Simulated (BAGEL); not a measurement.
# CH3F (SMILES CF), step by step

We compute a single-point energy (HF/def2-SVP), then the energy (NEVPT2(2,2)/def2-SVP), then the energy (CASPT2(2,2)/def2-SVP) of CH3F. 

The calculation is run with BAGEL 1.2.2.

2 further runs of the same task are left out: 2 set aside as unsound or not needed.

**Experimental background.**

The species is fluoromethane, a symmetric top of C₃ᵥ symmetry, and most of the values are compiled ones from reference works. The compiled geometry has a C–F bond of 1.383 Å, a C–H bond of 1.100 Å and an H–C–H angle of 110.6° [6]; a rounded C–F length of 139 pm is also tabulated [10]. Hard X-ray diffraction on the fluid near and above its critical point gave a C–F distance of 1.416 ± 0.008 Å, independent of density [9]. This distance, called an equilibrium one in the source, comes from a Debye-equation fit with a separate displacement parameter [9]. It exceeds the compiled 1.383 Å by 0.033 Å, about four times its stated uncertainty, and is unusually long for this molecule, so it is a poor reference for the free-molecule geometry. The rotational constant B, perpendicular to the symmetry axis, is 25536.12 MHz [8]. An older microwave value of 0.851204 cm⁻¹ [7] is about 0.07% lower on conversion; the former is preferred because it matches the well-established ground-state constant.

The C–F stretch ν₃ of the isolated monomer lies at 1048.6 cm⁻¹ in the infrared [13]. An older compiled value puts the CH₃ deformation ν₂ at 1468 cm⁻¹ [14], but this figure is closer to the degenerate deformation ν₅, which lies slightly above ν₂, so the assignment is doubtful. The electric dipole moment is given as 6.19 × 10⁻³⁰ C m [1], 1.85 D [2] and 1.858 D [3], which agree to within 0.01 D. The mean static polarisability, from the dielectric constant, is 3.30 × 10⁻⁴⁰ C² m² J⁻¹ [1].

Photoelectron spectroscopy gives an adiabatic ionisation energy of 12.54 eV and a vertical one of 13.05 eV for the 2e orbital [4]; another compilation has 12.47 eV for the first ionisation energy [5]. The vertical value is the one to set beside a calculation at the fixed geometry of the neutral molecule. Core-level binding energies from X-ray photoelectron spectroscopy are 293.6 ± 0.2 eV for C 1s and 692.4 ± 0.2 eV for F 1s [11]. The proton affinity is 598.9 kJ/mol [12], and the C–F bond strength, for dissociation into CH₃ and F, is 460 kJ/mol [10]. Relative to a static calculation, anharmonicity lowers the C–F stretch by roughly 20–30 cm⁻¹, zero-point energy lowers the bond strength by roughly 25 kJ/mol, and the dielectric polarisability includes a positive vibrational part beyond the electronic one.

The compiled ¹H NMR shifts of the methyl protons are 4.26 ppm [18], 4.3 ppm [17] and 4.5 ppm [16], and the geminal ²J(H–H) coupling is −9.6 Hz [15]; these are suited only to coarse comparison.

Sources

[1] a printed reference work, on molecular polarisabilities and hyperpolarisabilities of small molecules
[2] a printed reference work, on gas-phase electric dipole moments of small molecules
[3] a printed reference work, on permittivity and dipole moments of gases
[4] a printed reference work, on ionization energies of small gas-phase molecules
[5] a printed reference work, on gas-phase proton affinities and ionisation energies
[6] a printed reference work, on calculated and experimental geometries of small molecules
[7] a printed reference work, on microwave rotational spectroscopy of symmetric top molecules
[8] a printed reference work, on rotational energy levels of symmetric rotor molecules
[9] "The structure of fluid trifluoromethane and methylfluoride" (2000, arXiv:cond-mat/0006157)
[10] a printed reference work, on naming, properties and preparation of alkyl halides
[11] a printed reference work, on core-level binding energies of small gas molecules
[12] a printed reference work, on gas-phase proton affinities of small molecules
[13] a printed reference work, on infrared predissociation spectroscopy of size-selected molecular clusters
[14] a printed reference work, on photoelectron spectra of fluoromethanes and halogenated ethane
[15] a printed reference work, on geminal proton coupling constants in NMR spectroscopy
[16] a printed reference work, on proton NMR chemical shifts of organic groups
[17] a printed reference work, on proton NMR shifts, units and azeotrope tables
[18] a printed reference work, on proton NMR chemical shifts and substituent effects

The runs below aren't set against these values.

## 1. The molecule

CH3F has 5 atoms, charge 0, and is taken as a singlet. SMILES: `CF`. The C1–F2 distance was set to 1.858 Å, away from the relaxed value.

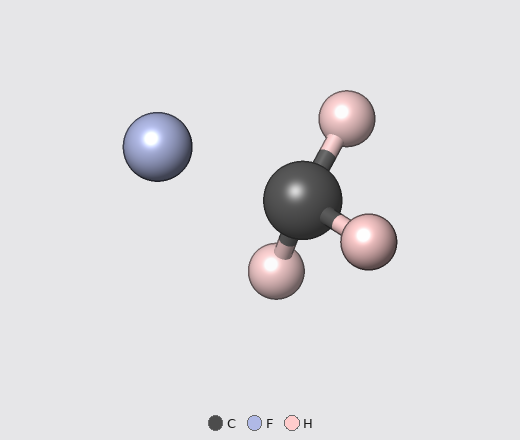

The structure, seen from a chosen angle (carbon dark grey, fluorine light blue, hydrogen pink).

## 2. A single-point energy at HF/def2-SVP (density fitting with svp-jkfit) (run 1)

input.json

```json
{ "bagel": [

{
  "title": "molecule",
  "basis": "svp",
  "df_basis": "svp-jkfit",
  "angstrom": "false",
  "geometry": [
    { "atom": "C", "xyz": [    -0.85303749,     0.55389384,     0.13141911 ] },
    { "atom": "F", "xyz": [     2.06754935,    -1.34265041,    -0.31860782 ] },
    { "atom": "H", "xyz": [    -2.49331977,    -0.69294745,     0.00707513 ] },
    { "atom": "H", "xyz": [    -0.95527167,     1.99594385,    -1.34218932 ] },
    { "atom": "H", "xyz": [    -0.79464495,     1.45264759,     1.98883092 ] }
  ]
},

{ "title": "hf" },

{ "title": "print", "file": "orbitals.molden", "orbitals": "true" }

]}
```

Run with:

```sh
$ BAGEL_NUM_THREADS=1 BAGEL input.json > input.out
```

The program printed:

```text
* using 1 threads per process

  ===============================================================
  ===============================================================

  *** Geometry ***

  { "atom" : "C", "xyz" : [     -0.853037,      0.553894,      0.131419 ] },
  { "atom" : "F", "xyz" : [      2.067549,     -1.342650,     -0.318608 ] },
  { "atom" : "H", "xyz" : [     -2.493320,     -0.692947,      0.007075 ] },
  { "atom" : "H", "xyz" : [     -0.955272,      1.995944,     -1.342189 ] },
  { "atom" : "H", "xyz" : [     -0.794645,      1.452648,      1.988831 ] },

  Number of auxiliary basis functions:      206

  Since a DF basis is specified, we compute 2- and 3-index integrals:
    o Being stored without compression. Storage requirement is 0.003 GB

  Number of basis functions:       43
  Number of electrons      :       18

    * METHOD: MOLECULE                             0.06

  *** RHF ***

  === Nuclear Repulsion ===
    30.8327999641

      * DIIS with orbital gradients will be used.

  === RHF iteration (svp) ===
      0       -138.69662153          0.02901225           0.00
      1       -138.76393298          0.02309715           0.00
      2       -138.84080576          0.00255477           0.00
      3       -138.84201437          0.00071816           0.00
      4       -138.84211203          0.00020018           0.00
      5       -138.84212988          0.00005782           0.00
      6       -138.84213150          0.00001029           0.00
      7       -138.84213155          0.00000223           0.00
      8       -138.84213155          0.00000067           0.00
      9       -138.84213155          0.00000008           0.00
     10       -138.84213155          0.00000001           0.00
     11       -138.84213155          0.00000000           0.00
    * SCF iteration converged.

    * Permanent dipole moment:
           (    1.434319,    -0.931416,    -0.221009) a.u.

    * METHOD: HF                                   0.12

    * METHOD: PRINT                                0.01

  ===============================================================
```

It took 0.34 s on 1 thread of Arm Neoverse N1, shared host; peak memory 0.14 GiB.

## 3. The energy at NEVPT2(2,2)/def2-SVP (density fitting with svp-jkfit) (run 2)

input.json

```json
{ "bagel" : [

{
  "title" : "molecule",
  "basis" : "svp",
  "df_basis" : "svp-jkfit",
  "angstrom" : false,
  "geometry" : [
    { "atom" : "C", "xyz" : [ -0.85303749,  0.55389384,  0.13141911 ] },
    { "atom" : "F", "xyz" : [  2.06754935, -1.34265041, -0.31860782 ] },
    { "atom" : "H", "xyz" : [ -2.49331977, -0.69294745,  0.00707513 ] },
    { "atom" : "H", "xyz" : [ -0.95527167,  1.99594385, -1.34218932 ] },
    { "atom" : "H", "xyz" : [ -0.79464495,  1.45264759,  1.98883092 ] }
  ]
},
{
  "title" : "hf"
},
{
  "title" : "casscf",
  "nstate" : 1,
  "nact" : 2,
  "nclosed" : 8,
  "active" : [9, 10],
  "maxiter" : 200,
  "natocc" : true
},
{
  "title" : "nevpt2",
  "nstate" : 1,
  "nact" : 2,
  "nclosed" : 8,
  "active" : [9, 10],
  "maxiter" : 200,
  "natocc" : true,
  "ncore" : 2
},
{
  "title" : "print",
  "file" : "orbitals.molden",
  "orbitals" : true
}

]}
```

Run with:

```sh
$ BAGEL_NUM_THREADS=1 BAGEL input.json > input.out
```

The program printed:

```text
* using 1 threads per process

  ===============================================================
  ===============================================================

  *** Geometry ***

  { "atom" : "C", "xyz" : [     -0.853037,      0.553894,      0.131419 ] },
  { "atom" : "F", "xyz" : [      2.067549,     -1.342650,     -0.318608 ] },
  { "atom" : "H", "xyz" : [     -2.493320,     -0.692947,      0.007075 ] },
  { "atom" : "H", "xyz" : [     -0.955272,      1.995944,     -1.342189 ] },
  { "atom" : "H", "xyz" : [     -0.794645,      1.452648,      1.988831 ] },

  Number of auxiliary basis functions:      206

  Since a DF basis is specified, we compute 2- and 3-index integrals:
    o Being stored without compression. Storage requirement is 0.003 GB

[... 18 lines left out ...]
    * SCF iteration converged.
[... 1 line left out ...]
    * Permanent dipole moment:
[... 27 lines left out ...]
    * Second-order optimization converged. *
[... 1 line left out ...]
     guess   0:   closed 1.                   open ..

  === FCI iteration ===

      0  0      -138.83563043     1.14e-01      0.00
      1  0      -138.88564580     2.46e-02      0.00
      2  0 *    -138.88963686     1.50e-15      0.00

     * ci vector, state   0, <S^2> = 0.0000
       2.     0.9721106147
       .2    -0.2345228195

    * METHOD: CASSCF                               0.63

    * freezing 2 orbitals

  === DF-NEVPT2 calculation ===

    * 3-index integral transformation done
    * assembly done

      NEVPT2 correlation energy:   -0.3005615958      0.04

          (+0)     -0.1889920787
          (+0)'    -0.0447681807
          (+1)     -0.0132340223
          (+1)'    -0.0000000000
          (+2)     -0.0010730916
          (-1)     -0.0490426874
          (-1)'     0.0000000000
          (-2)     -0.0034515351

      NEVPT2 total energy:       -139.1901984527

    * METHOD: NEVPT2                               0.05

    * METHOD: PRINT                                0.01

  ===============================================================
```

It took 1 s on 1 thread of Arm Neoverse N1, shared host; peak memory 0.14 GiB.

## 4. The energy at CASPT2(2,2)/def2-SVP (density fitting with svp-jkfit) (run 3)

input.json

```json
{ "bagel" : [

{
  "title" : "molecule",
  "basis" : "svp",
  "df_basis" : "svp-jkfit",
  "geometry" : [
    { "atom" : "C", "xyz" : [    -0.85303749,     0.55389384,     0.13141911 ] },
    { "atom" : "F", "xyz" : [     2.06754935,    -1.34265041,    -0.31860782 ] },
    { "atom" : "H", "xyz" : [    -2.49331977,    -0.69294745,     0.00707513 ] },
    { "atom" : "H", "xyz" : [    -0.95527167,     1.99594385,    -1.34218932 ] },
    { "atom" : "H", "xyz" : [    -0.79464495,     1.45264759,     1.98883092 ] }
  ]
},

{
  "title" : "hf"
},

{
  "title" : "casscf",
  "nstate" : 1,
  "nact" : 2,
  "nclosed" : 8,
  "active" : [9, 10],
  "maxiter" : 200,
  "natocc" : true
},

{
  "title" : "print",
  "file" : "orbitals.molden",
  "orbitals" : true
},

{
  "title" : "smith",
  "method" : "caspt2",
  "ms" : true,
  "xms" : true,
  "sssr" : true,
  "shift" : 0.2,
  "shift_imag" : true,
  "ncore" : 2
}

]}
```

Run with:

```sh
$ BAGEL_NUM_THREADS=1 BAGEL input.json > input.out
```

The program printed:

```text
* using 1 threads per process

  ===============================================================
  ===============================================================

  *** Geometry ***

  { "atom" : "C", "xyz" : [     -0.853037,      0.553894,      0.131419 ] },
  { "atom" : "F", "xyz" : [      2.067549,     -1.342650,     -0.318608 ] },
  { "atom" : "H", "xyz" : [     -2.493320,     -0.692947,      0.007075 ] },
  { "atom" : "H", "xyz" : [     -0.955272,      1.995944,     -1.342189 ] },
  { "atom" : "H", "xyz" : [     -0.794645,      1.452648,      1.988831 ] },

  Number of auxiliary basis functions:      206

  Since a DF basis is specified, we compute 2- and 3-index integrals:
    o Being stored without compression. Storage requirement is 0.003 GB

[... 18 lines left out ...]
    * SCF iteration converged.
[... 1 line left out ...]
    * Permanent dipole moment:
[... 27 lines left out ...]
    * Second-order optimization converged. *
[... 9 lines left out ...]
     * ci vector, state   0, <S^2> = 0.0000
[... 16 lines left out ...]
    * Zeroth order energy : state  0       -0.9961451597
[... 4 lines left out ...]
       #      aibj      arbs      arbi      airj      risj      airs      arst      rist         Etot      error   time
[... 2 lines left out ...]
       0  -0.18884  -0.00395  -0.04890  -0.01381  -0.00147  -0.04157  -0.00000  -0.00000   -0.2985230  0.0032669   0.02
       1  -0.18901  -0.00397  -0.04906  -0.01395  -0.00155  -0.04215  -0.00000  -0.00000   -0.2996941  0.0004527   0.02
       2  -0.18902  -0.00398  -0.04904  -0.01396  -0.00155  -0.04218  -0.00000  -0.00000   -0.2997230  0.0000843   0.02
       3  -0.18902  -0.00398  -0.04904  -0.01395  -0.00155  -0.04218  -0.00000  -0.00000   -0.2997237  0.0000151   0.02
       4  -0.18902  -0.00398  -0.04904  -0.01395  -0.00155  -0.04218   0.00000  -0.00000   -0.2997237  0.0000023   0.02
       5  -0.18902  -0.00398  -0.04904  -0.01395  -0.00155  -0.04218  -0.00000  -0.00000   -0.2997237  0.0000003   0.02

      ------------------------------------------------------------------------------------------------------------------

    * CASPT2 energy : state  0     -139.1903634779
        w/o shift correction       -139.1893606014
        reference weight              0.9270288085

    * METHOD: SMITH                                0.16

  ===============================================================
```

It took 1.1 s on 1 thread of Arm Neoverse N1, shared host; peak memory 0.14 GiB.

## 5. What came out

| quantity | value |
| --- | --- |
| run 1, HF/def2-SVP: total energy | -138.84213 Eh |
| run 1, HF/def2-SVP: dipole moment | 4.38 D |
| run 1, HF/def2-SVP: HOMO energy | -14.35 eV |
| run 1, HF/def2-SVP: LUMO energy | 2.95 eV |
| run 1, HF/def2-SVP: HOMO–LUMO gap | 17.29 eV |
| run 2, NEVPT2(2,2)/def2-SVP: total energy | -139.19020 Eh |
| run 3, CASPT2(2,2)/def2-SVP: total energy | -139.19036 Eh |
